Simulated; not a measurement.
# SF2 (sulfur difluoride): FCI/STO-3G

Aim: the energy change on altering one bond length of SF2 (sulfur difluoride) at FCI/STO-3G, from 2 runs. 

The results are computed with an electronic-structure code.

39 further runs of the same task are left out: 4 that didn't finish, 35 set aside as unsound or not needed.

**What is known from experiment.**

Sulfur difluoride (SF$_2$), free molecule

Sulfur difluoride is a bent triatomic molecule with a singlet ground state, $\tilde{X}\,^1A_1$ [5]. The data below refer to the gas, except for one set of vibrational frequencies measured in a matrix.

Microwave spectroscopy gives an S–F bond length of $1.5921$ Å and an F–S–F angle of $98.20^\circ$, as compiled in a reference work [2]. A second compilation lists $158.8$ pm and $98^\circ$ [1]. The two lengths differ by about $0.4$ pm, while the angles agree to the nearest degree.

The electric dipole moment is tabulated as $3.50 \times 10^{-30}$ C m [3] and as $1.05$ D [4], which are the same value to the precision quoted.

For the vibrational fundamentals of the ground state, a compilation of gas-phase spectroscopy gives $840$ cm$^{-1}$ for the symmetric stretch $\nu_1$, $357$ cm$^{-1}$ for the bend $\nu_2$ and $809$ cm$^{-1}$ for the antisymmetric stretch $\nu_3$ [7]. Later high-resolution work on the gas places $\nu_3$ a few wavenumbers higher. Compiled values for the matrix-isolated molecule are $825.4$, $357.5$ and $799.2$ cm$^{-1}$ in the same order [6]. The matrix values of the two stretches are thus lower by about $15$ and $10$ cm$^{-1}$, whereas the bend is almost unchanged. Anharmonicity puts the observed stretching fundamentals below the corresponding harmonic frequencies, by roughly $10$ cm$^{-1}$.

Three $5p$ Rydberg states have been observed by mass-selective (3+1) resonance-enhanced multiphoton ionization of $^{32}$SF$_2$, made by a pulsed discharge through SF$_6$ and argon in a molecular beam [5]. Their 0–0 band origins, given as three-photon energies above the vibrationless level of the ground state, are $71837$ cm$^{-1}$ for $\tilde{K}(5p_1)$, $72134$ cm$^{-1}$ for $\tilde{L}(5p_2)$ and $72336$ cm$^{-1}$ for $\tilde{M}(5p_3)$ [5]. These are energies between vibrational levels, and neither vertical excitation energies nor maxima of one-photon absorption. The symmetric S–F stretch, read from the band intervals of each progression, is $915$ cm$^{-1}$ in $\tilde{K}$, $912$ cm$^{-1}$ in $\tilde{L}$ and $926$ cm$^{-1}$ in $\tilde{M}$ [5]. These three frequencies describe the excited states and are to be compared with calculations on those states, not on the ground state.

Sources

[1] a printed reference work, on bonding and geometry of period 3 fluorides
[2] a printed reference work, on gas-phase molecular structures of inorganic molecules
[3] a printed reference work, on dipole and quadrupole moments of gas molecules
[4] a printed reference work, on electric dipole moments of small molecules
[5] "Observation of the 5p Rydberg states of sulfur difluoride radical by resonance-enhanced multiphoton ionization spectroscopy" (2008, arXiv:0808.1200)
[6] a printed reference work, on vibrational frequencies of triatomic metal halide molecules
[7] a printed reference work, on vibrational frequencies of triatomic metal halides

This is context; the session makes no direct comparison.

## 1. Starting point

SF2 has 3 atoms, charge 0, and is taken as a singlet. SMILES: `FSF`. Geometry: relaxed at PBE0-D4/def2-TZVP.

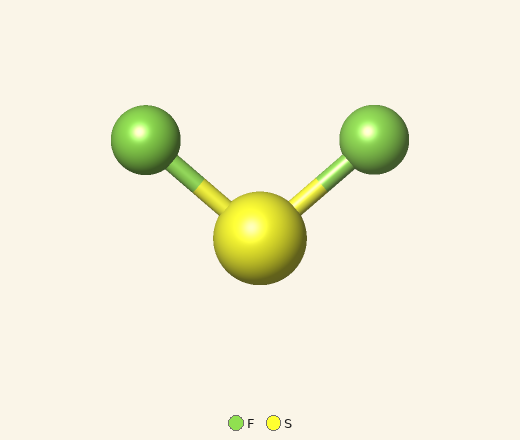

The structure, seen from a chosen angle (fluorine green, sulfur yellow).

## 2. The energy at FCI/STO-3G

Contents of molecule.yaml:

```yaml
crystal:
  periodic: [false, false, false]
  atoms:
    - symbol: F
      position_ang: [0.440140, 1.116450, 0.365400]
    - symbol: S
      position_ang: [-0.601990, 0.126530, -0.315250]
    - symbol: F
      position_ang: [0.161840, -1.242970, -0.050150]
basis:
  gaussian: {orbitals: STO-3G}
accuracy: high
correlation: {method: fci, frozen_orbitals: {F: 1, S: 5}}
```

On the command line:

```bash
$ dft run molecule.yaml --threads 1 --pin off --max-ram 3480MiB --events-out events.jsonl --progress --plain --runs-dir runs
```

What it wrote:

```text
Warning: RAYON_NUM_THREADS=1 ignored (pool sized by the plan → 1); use --threads N
Functional definition: HF
  name "HF"
  exchange = exact_x
  correlation = 0
337 factors; integrals over basis functions are off by at most 2.8e-8 eV
mean field evaluation 1: about -16030.4682 eV, gradient 1.7e1 eV
mean field evaluation 2: about -16030.5846 eV, gradient 1.7e1 eV
mean field evaluation 4: about -16032.0947 eV, gradient 1.0e0 eV
mean field evaluation 8: about -16032.1017 eV, gradient 2.1e-6 eV
mean field -16032.10171475 eV, -589.1688710683 hartree, gradient 4.7e-8 eV, S^2 0.000000; 0 other end points of the search recorded, 0 dependent functions left out
7 core orbitals not correlated: weight in the atoms' cores, before any rotation towards them, 1.000 or more for the frozen orbitals, at most 0.000 for the correlated occupied ones
reference -16032.10171475 eV, -589.1688710683 hartree; 10, 10 occupied and 2, 2 virtual orbitals, 337 factors
state -16034.22878970 eV, -589.2470396309 hartree
Total energy: -16034.22878970 eV, -589.2470396309 hartree
```

Wall time 0.78 s (1 thread of Arm Neoverse V2, shared host).

## 3. The distorted shape, same level

Contents of molecule.yaml:

```yaml
crystal:
  periodic: [false, false, false]
  atoms:
    - symbol: F
      position_ang: [0.249206, 1.458782, 0.299133]
    - symbol: S
      position_ang: [-0.792924, 0.468862, -0.381517]
    - symbol: F
      position_ang: [0.161840, -1.242970, -0.050150]
basis:
  gaussian:
    orbitals: STO-3G
correlation:
  method: fci
  frozen_orbitals: {F: 1, S: 5}
accuracy: high
```

On the command line:

```bash
$ dft run molecule.yaml --threads 1 --pin off --max-ram 3480MiB --events-out events.jsonl --progress --plain --runs-dir runs
```

What it wrote:

```text
Warning: RAYON_NUM_THREADS=1 ignored (pool sized by the plan → 1); use --threads N
Functional definition: HF
  name "HF"
  exchange = exact_x
  correlation = 0
327 factors; integrals over basis functions are off by at most 2.8e-8 eV
mean field evaluation 1: about -16026.6654 eV, gradient 2.2e1 eV
mean field evaluation 2: about -16026.7590 eV, gradient 2.2e1 eV
mean field evaluation 4: about -16030.3858 eV, gradient 1.4e0 eV
mean field evaluation 8: about -16030.4008 eV, gradient 4.3e-2 eV
mean field -16030.40076123 eV, -589.1063621792 hartree, gradient 1.5e-8 eV, S^2 0.000000; 0 other end points of the search recorded, 0 dependent functions left out; unrestricted orbitals would lower it
mean field evaluation 16: about -16030.2214 eV, gradient 1.1e1 eV
7 core orbitals not correlated: weight in the atoms' cores, before any rotation towards them, 1.000 or more for the frozen orbitals, at most 0.000 for the correlated occupied ones
reference -16030.40076123 eV, -589.1063621792 hartree; 10, 10 occupied and 2, 2 virtual orbitals, 327 factors
state -16033.86229395 eV, -589.2335711604 hartree
Total energy: -16033.86229395 eV, -589.2335711604 hartree
```

It took 0.3 s on 1 thread of Arm Neoverse V2, shared host.

## 4. Summary of results

Level: FCI/STO-3G, 7 core orbitals frozen.

```
                                                         quantity          value
                                        first shape: total energy  -589.24704 Eh
         first shape: correlation energy (7 core orbitals frozen)      -78.2 mEh
                                    distorted shape: total energy  -589.23357 Eh
     distorted shape: correlation energy (7 core orbitals frozen)     -127.2 mEh
energy change with the S2–F3 bond stretched from 1.590 to 1.988 Å       0.366 eV
```

What this shows: With the S2–F3 bond stretched from 1.590 to 1.988 Å the energy rises by 0.37 eV (8.5 kcal/mol). The first shape isn't relaxed at this level, so the change isn't measured from a minimum. The minimal basis adds a large error of its own. The restricted solution (distorted shape) is unstable to spin breaking: an unrestricted one lies lower.
